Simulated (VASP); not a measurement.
# BeTe in VASP: how settings move the r2SCAN single point

Aim: see what changed inputs do to the r2SCAN single point of BeTe built on the zincblende prototype.

Code: VASP 6.6.1. PAW datasets, plane waves. Computed at 0 K without zero-point motion; spin polarisation is off.

**Experimental background.**

The cubic cell edge of zincblende BeTe is given as 5.627 Å, an experimental value quoted from earlier work [1], and as 5.626 Å in reference works [2, 3], one of which places it at room temperature [3]. Either serves to check a calculated lattice constant, though not at the level of the last digit. A compiled Be–Te bond length of 2.41 Å [4] is an old value, about 0.03 Å shorter than the cell edge implies, and the cell edge is the better reference.

Two experimental values of the absolute gap, 2.7 and 2.8 eV, are quoted from earlier work [1]. The gap is identified as indirect, with the conduction band minimum at X, on the strength of a band-structure calculation [1]. A calculation without spin-orbit coupling places the valence band maximum too low, and so overestimates this gap by roughly 0.3 eV relative to one that includes it.

Angle-resolved photoemission on a 100 nm film grown by molecular beam epitaxy on GaAs(100), with a Te-rich (2×1) surface, gives two energies relative to the valence band maximum. A peak near −1 eV is assigned, with the help of calculated spectra, to the split-off band close to Γ [1]; it approximates the spin-orbit splitting there. A non-dispersive peak at −5.5 eV is attributed to a high density of states near X in the lower valence bands [1], and is better compared with a density of states than with a single band energy.

Sources

[1] "The band structure of BeTe - a combined experimental and theoretical study" (1997, arXiv:cond-mat/9712266)
[2] a printed reference work, on cubic zinc sulfide structure type and related compounds
[3] a printed reference work, on general properties of tetrahedral semiconductors
[4] a printed reference work, on covalent radii and interatomic distances in crystals

This is context; the session makes no direct comparison.

### Step 1. The system as given

The cell comes from an earlier relaxation with r2SCAN in another program.

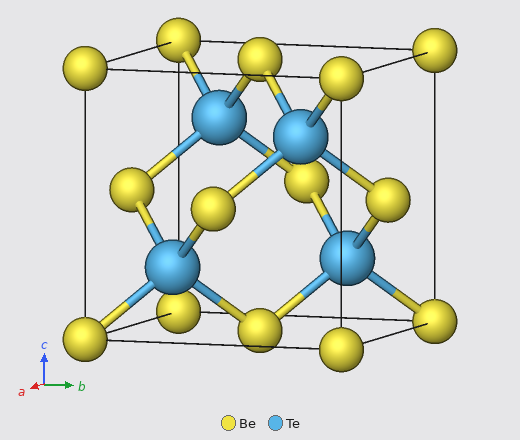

The cell seen slightly off an axis (beryllium yellow, tellurium blue). The conventional cell is drawn.

Coordinates:

```xyz
2
Lattice="0.0000 2.8286 2.8286 2.8286 0.0000 2.8286 2.8286 2.8286 0.0000" Properties=species:S:1:pos:R:3 pbc="T T T"
Be    0.0000    0.0000    0.0000
Te    1.4143    1.4143    1.4143
```

### Step 2. Reference

INCAR reads:

```
ENCUT = 520.000000
SIGMA = 0.010000
EDIFF = 1.00e-07
ALGO = Normal
METAGGA = R2SCAN
PREC = Accurate
IBRION = -1
ISIF = 2
ISMEAR = 0
NBANDS = 11
NELM = 120
NSW = 0
LASPH = .TRUE.
LCHARG = .FALSE.
LWAVE = .FALSE.
LREAL = .FALSE.
```

KPOINTS reads:

```
KPOINTS created by Atomic Simulation Environment
0
Gamma
8 8 8
0 0 0
```

POSCAR reads:

```
Be Te
 1.0000000000000000
     0.0000000000000000    2.8286236254544539    2.8286236254544539
     2.8286236254544539    0.0000000000000000    2.8286236254544539
     2.8286236254544539    2.8286236254544539    0.0000000000000000
 Be  Te
   1   1
Cartesian
  0.0000000000000000  0.0000000000000000 -0.0000000000000000
  1.4143118127272269  1.4143118127272269  1.4143118127272269
```

A file KPOINTS_OPT adds named points for the levels; it doesn't enter the self-consistent loop.

Potentials: the recommended PBE PAW datasets, 8 valence electrons.

The run is started by

```
$ mpirun -np 1 vasp_std
```

The closing lines of the self-consistent loop in OSZICAR:

```text
DAV:  12    -0.306849144929E+02   -0.80197E-06   -0.54516E-07   715   0.518E-03    0.190E-03
DAV:  13    -0.306849146545E+02   -0.16168E-06   -0.25306E-07   745   0.247E-03    0.669E-04
DAV:  14    -0.306849146540E+02    0.51875E-09   -0.59471E-09   358   0.549E-04
   1 F= -.30684915E+02 E0= -.30684915E+02  d E =-.151658E-15
```

It took 49 s on 1 MPI rank of Intel Xeon Platinum 8488C, shared host; peak memory 0.17 GiB.

It gives: energy (σ→0) -30.6849 eV, pressure 0.17 GPa, gap on the mesh 2.37 eV.

### Step 3. Altered input 1

INCAR, as its differences from that of step 2:

```diff
@@ -1,2 +1 @@
-ENCUT = 520.000000
 SIGMA = 0.010000
@@ -16 +15,2 @@
 LREAL = .FALSE.
+ENCUT = 600
```

KPOINTS is that of step 2.

POSCAR is that of step 2.

The run is started by

```
$ mpirun -np 1 vasp_std
```

Printed to the terminal (iteration lines stand in OSZICAR):

```text
POSCAR found type information on POSCAR BeTe
 POSCAR found :  2 types and       2 ions
 -----------------------------------------------------------------------------
|                                                                             |
|                                                                             |
|     You enforced a specific xc type in the INCAR file but a different       |
|     I HOPE YOU KNOW WHAT YOU ARE DOING!                                     |
|                                                                             |
 -----------------------------------------------------------------------------

 LDA part: xc-table for (None), standard interpolation
 POSCAR, INCAR and KPOINTS ok, starting setup
 FFT: planning ... GRIDC
 FFT: planning ... GRID_SOFT
 FFT: planning ... GRID
 WAVECAR not read
 entering main loop
```

OSZICAR:

```text
N       E                     dE             d eps       ncg     rms          rms(c)
DAV:   1    -0.229429227605E+01   -0.22943E+01   -0.36119E+03   638   0.670E+02
DAV:   2    -0.306266306335E+02   -0.28332E+02   -0.27113E+02   838   0.980E+01
DAV:   3    -0.317773235390E+02   -0.11507E+01   -0.11488E+01   841   0.214E+01
DAV:   4    -0.317873438360E+02   -0.10020E-01   -0.10019E-01   759   0.234E+00
DAV:   5    -0.317875184469E+02   -0.17461E-03   -0.17461E-03   825   0.304E-01    0.456E+00
DAV:   6    -0.306831716467E+02    0.11043E+01   -0.16996E-01   680   0.269E+00    0.327E+00
DAV:   7    -0.306863861303E+02   -0.32145E-02   -0.14217E-01   731   0.214E+00    0.371E-01
DAV:   8    -0.306847756027E+02    0.16105E-02   -0.75277E-03   758   0.439E-01    0.388E-01
DAV:   9    -0.306853456218E+02   -0.57002E-03   -0.83177E-04   731   0.204E-01    0.164E-01
DAV:  10    -0.306854101497E+02   -0.64528E-04   -0.13169E-04   786   0.700E-02    0.351E-02
DAV:  11    -0.306854141087E+02   -0.39589E-05   -0.12173E-05   761   0.290E-02    0.204E-02
DAV:  12    -0.306854149192E+02   -0.81057E-06   -0.54762E-07   730   0.543E-03    0.236E-03
DAV:  13    -0.306854151234E+02   -0.20418E-06   -0.27475E-07   730   0.260E-03    0.626E-04
DAV:  14    -0.306854151157E+02    0.76745E-08   -0.70732E-09   355   0.598E-04
   1 F= -.30685415E+02 E0= -.30685415E+02  d E =-.169774E-15
```

From OUTCAR:

```text
k-points           NKPTS =     29   k-points in BZ     NKDIM =     29   number of bands    NBANDS=     11

   NELECT =       8.0000    total number of electrons

   dimension x,y,z NGX =    32 NGY =   32 NGZ =   32
   dimension x,y,z NGXF=    64 NGYF=   64 NGZF=   64

  energy-cutoff  :      600.00
  volume of cell :       45.26
      direct lattice vectors                 reciprocal lattice vectors
     0.000000000  2.828623625  2.828623625    -0.176764415  0.176764415  0.176764415
     2.828623625  0.000000000  2.828623625     0.176764415 -0.176764415  0.176764415
     2.828623625  2.828623625  0.000000000     0.176764415  0.176764415 -0.176764415

 k-points in reciprocal lattice and weights: KPOINTS created by Atomic Simulation Env
   0.00000000  0.00000000  0.00000000       0.002
   0.12500000  0.00000000  0.00000000       0.016
   0.25000000  0.00000000  0.00000000       0.016
   0.37500000  0.00000000  0.00000000       0.016
   0.50000000  0.00000000  0.00000000       0.008
   0.12500000  0.12500000  0.00000000       0.012
   0.25000000  0.12500000  0.00000000       0.047
   0.37500000  0.12500000  0.00000000       0.047
[... 21 more k-points ...]

 E-fermi :   4.8376

 k-point     1 :       0.0000    0.0000    0.0000
  band No.  band energies     occupation
      1      -7.9088      2.00000
      2       4.7866      2.00000
      3       4.7866      2.00000
      4       4.7866      2.00000
      5       8.8159      0.00000
      6       8.8159      0.00000
      7       8.8159      0.00000
      8       9.1910      0.00000
      9      13.8005      0.00000
     10      15.5065      0.00000
     11      15.5065      0.00000

 k-point     2 :       0.1250    0.0000    0.0000
  band No.  band energies     occupation
      1      -7.7544      2.00000
      2       3.4763      2.00000
      3       4.5528      2.00000
      4       4.5528      2.00000
      5       8.7963      0.00000
      6       9.1666      0.00000
      7       9.1666      0.00000
      8      10.4236      0.00000
      9      14.2617      0.00000
     10      14.6274      0.00000
     11      14.6274      0.00000

 k-point     3 :       0.2500    0.0000    0.0000
  band No.  band energies     occupation
      1      -7.3281      2.00000
      2       1.4172      2.00000
      3       4.1088      2.00000
      4       4.1088      2.00000
      5       8.5580      0.00000
      6       9.7121      0.00000
      7       9.7121      0.00000
      8      12.4301      0.00000
      9      14.3599      0.00000
     10      14.3599      0.00000
     11      14.5656      0.00000

 k-point     4 :       0.3750    0.0000    0.0000
  band No.  band energies     occupation
      1      -6.7851      2.00000
      2      -0.2260      2.00000
      3       3.7628      2.00000
      4       3.7628      2.00000
      5       8.3680      0.00000
      6       9.8441      0.00000
      7       9.8441      0.00000
      8      13.3042      0.00000
      9      15.2777      0.00000
     10      15.4743      0.00000
     11      15.4743      0.00000

[... the tables of k-points 5 to 29 left out ...]

  Total        0.0483160      0.0483160      0.0483160     -0.0000000      0.0000000      0.0000000
  in kB        1.7101967      1.7101967      1.7101967     -0.0000000      0.0000000      0.0000000
  external PRESSURE =       1.7101967 kB  Pullay stress =       0.0000000 kB

 POSITION                                       TOTAL-FORCE (eV/Angst)
 -----------------------------------------------------------------------------------
      0.00000      0.00000      0.00000         0.000000      0.000000      0.000000
      1.41431      1.41431      1.41431        -0.000000     -0.000000     -0.000000
 -----------------------------------------------------------------------------------
    total drift:                                0.000000      0.000000      0.000000

  FREE ENERGIE OF THE ION-ELECTRON SYSTEM (eV)
  ---------------------------------------------------
  free  energy   TOTEN  =       -30.6854151157 eV

  energy  without entropy=      -30.6854151157  energy(sigma->0) =      -30.68541512
```

Wall time 38 s (1 MPI rank of Intel Xeon Platinum 8488C, shared host); peak memory 0.18 GiB.

Changed: ENCUT = 600. The run ends normally. Against the reference the energy moves by -0.3 meV/atom.

### Step 4. Altered input 2

INCAR, as its differences from that of step 2:

```diff
@@ -9,4 +9,2 @@
 ISMEAR = 0
-NBANDS = 11
-NELM = 120
 NSW = 0
@@ -16 +14,3 @@
 LREAL = .FALSE.
+NBANDS = 44
+NELM = 61
```

KPOINTS is that of step 2.

POSCAR is that of step 2.

The run is started by

```
$ mpirun -np 1 vasp_std
```

Standard output, without the iteration lines:

```text
POSCAR found type information on POSCAR BeTe
 POSCAR found :  2 types and       2 ions
 -----------------------------------------------------------------------------
|                                                                             |
|                                                                             |
|     You enforced a specific xc type in the INCAR file but a different       |
|     I HOPE YOU KNOW WHAT YOU ARE DOING!                                     |
|                                                                             |
 -----------------------------------------------------------------------------

 LDA part: xc-table for (None), standard interpolation
 POSCAR, INCAR and KPOINTS ok, starting setup
 FFT: planning ... GRIDC
 FFT: planning ... GRID_SOFT
 FFT: planning ... GRID
 WAVECAR not read
 entering main loop
```

OSZICAR:

```text
N       E                     dE             d eps       ncg     rms          rms(c)
DAV:   1     0.443543149156E+01    0.44354E+01   -0.27508E+03  2552   0.150E+02
DAV:   2    -0.307167312873E+02   -0.35152E+02   -0.32948E+02  3072   0.460E+01
DAV:   3    -0.317825345189E+02   -0.10658E+01   -0.10564E+01  3168   0.734E+00
DAV:   4    -0.317870343391E+02   -0.44998E-02   -0.44987E-02  3076   0.506E-01
DAV:   5    -0.317870701377E+02   -0.35799E-04   -0.35797E-04  3076   0.461E-02    0.454E+00
DAV:   6    -0.306827223387E+02    0.11043E+01   -0.11142E-01  2724   0.661E-01    0.318E+00
DAV:   7    -0.306853771209E+02   -0.26548E-02   -0.89166E-02  3056   0.514E-01    0.407E-01
DAV:   8    -0.306843413747E+02    0.10357E-02   -0.59564E-03  2984   0.109E-01    0.410E-01
DAV:   9    -0.306848405317E+02   -0.49916E-03   -0.37901E-04  3008   0.410E-02    0.183E-01
DAV:  10    -0.306849151967E+02   -0.74665E-04   -0.98712E-05  2936   0.223E-02    0.235E-02
DAV:  11    -0.306849144615E+02    0.73519E-06   -0.49215E-06  2960   0.428E-03    0.247E-03
DAV:  12    -0.306849142888E+02    0.17277E-06   -0.57946E-07  3172   0.160E-03    0.999E-03
DAV:  13    -0.306849146665E+02   -0.37770E-06   -0.89210E-08  2864   0.679E-04    0.326E-04
DAV:  14    -0.306849146482E+02    0.18321E-07   -0.17946E-09  1784   0.899E-05
   1 F= -.30684915E+02 E0= -.30684915E+02  d E =-.180037E-37
```

OUTCAR, selected sections:

```text
k-points           NKPTS =     29   k-points in BZ     NKDIM =     29   number of bands    NBANDS=     44

   NELECT =       8.0000    total number of electrons

   dimension x,y,z NGX =    30 NGY =   30 NGZ =   30
   dimension x,y,z NGXF=    60 NGYF=   60 NGZF=   60

  energy-cutoff  :      520.00
  volume of cell :       45.26
      direct lattice vectors                 reciprocal lattice vectors
     0.000000000  2.828623625  2.828623625    -0.176764415  0.176764415  0.176764415
     2.828623625  0.000000000  2.828623625     0.176764415 -0.176764415  0.176764415
     2.828623625  2.828623625  0.000000000     0.176764415  0.176764415 -0.176764415

 k-points in reciprocal lattice and weights: KPOINTS created by Atomic Simulation Env
   0.00000000  0.00000000  0.00000000       0.002
   0.12500000  0.00000000  0.00000000       0.016
   0.25000000  0.00000000  0.00000000       0.016
   0.37500000  0.00000000  0.00000000       0.016
   0.50000000  0.00000000  0.00000000       0.008
   0.12500000  0.12500000  0.00000000       0.012
   0.25000000  0.12500000  0.00000000       0.047
   0.37500000  0.12500000  0.00000000       0.047
[... 21 more k-points ...]

 E-fermi :   4.8743

 k-point     1 :       0.0000    0.0000    0.0000
  band No.  band energies     occupation
      1      -7.9087      2.00000
      2       4.7868      2.00000
      3       4.7868      2.00000
      4       4.7868      2.00000
      5       8.8160      0.00000
      6       8.8160      0.00000
      7       8.8160      0.00000
      8       9.1911      0.00000
      9      13.8006      0.00000
     10      15.5065      0.00000
     11      15.5065      0.00000
     12      16.8493      0.00000
     13      16.8493      0.00000
     14      16.8493      0.00000
     15      20.5981      0.00000
     16      29.2370      0.00000
     17      29.2370      0.00000
     18      29.2370      0.00000
     19      30.7302      0.00000
     20      30.7302      0.00000
     21      30.7302      0.00000
     22      32.0813      0.00000
     23      32.0813      0.00000
     24      32.0813      0.00000
     25      32.8665      0.00000
     26      32.8665      0.00000
     27      40.0389      0.00000
     28      40.0389      0.00000
     29      40.0389      0.00000
     30      40.8736      0.00000
     31      42.7827      0.00000
     32      42.7827      0.00000
     33      42.7996      0.00000
     34      42.7996      0.00000
     35      42.7996      0.00000
     36      42.9682      0.00000
     37      47.4781      0.00000
     38      47.4781      0.00000
     39      47.4781      0.00000
     40      48.1840      0.00000
     41      48.1840      0.00000
     42      48.1840      0.00000
     43      49.5360      0.00000
     44      49.5395      0.00000

[... the tables of k-points 2 to 29 left out ...]

  Total        0.0487422      0.0487422      0.0487422     -0.0000000      0.0000000     -0.0000000
  in kB        1.7252841      1.7252841      1.7252841     -0.0000000      0.0000000     -0.0000000
  external PRESSURE =       1.7252841 kB  Pullay stress =       0.0000000 kB

 POSITION                                       TOTAL-FORCE (eV/Angst)
 -----------------------------------------------------------------------------------
      0.00000      0.00000      0.00000        -0.000000     -0.000000     -0.000000
      1.41431      1.41431      1.41431         0.000000      0.000000      0.000000
 -----------------------------------------------------------------------------------
    total drift:                                0.000000      0.000000      0.000000

  FREE ENERGIE OF THE ION-ELECTRON SYSTEM (eV)
  ---------------------------------------------------
  free  energy   TOTEN  =       -30.6849146482 eV

  energy  without entropy=      -30.6849146482  energy(sigma->0) =      -30.68491465
```

It took 2.6 min on 1 MPI rank of Intel Xeon Platinum 8488C, shared host; peak memory 0.19 GiB.

Changed: NBANDS = 44, NELM = 61. The run ends normally. Against the reference the energy moves by less than 0.1 meV/atom.

### Step 5. All runs together

| run | changed | ending | energy change (meV/atom) | pressure (GPa) | gap on the mesh (eV; negative: overlap) | electronic steps | time | usable |
| --- | --- | --- | --- | --- | --- | --- | --- | --- |
| ref. | – | converged | 0 | 0.2 | 2.37 | 14 | 49 s | yes |
| 1 | ENCUT = 600 | converged | -0.3 | 0.2 | 2.37 | 14 | 38 s | yes |
| 2 | NBANDS = 44, NELM = 61 | converged | 0.0 | 0.2 | 2.37 | 14 | 2.6 min | yes |

**Reading.** Of 2 altered inputs, 2 gave usable results. Among the usable ones with comparable energies, «ENCUT = 600» moves the energy most, by -0.3 meV/atom.
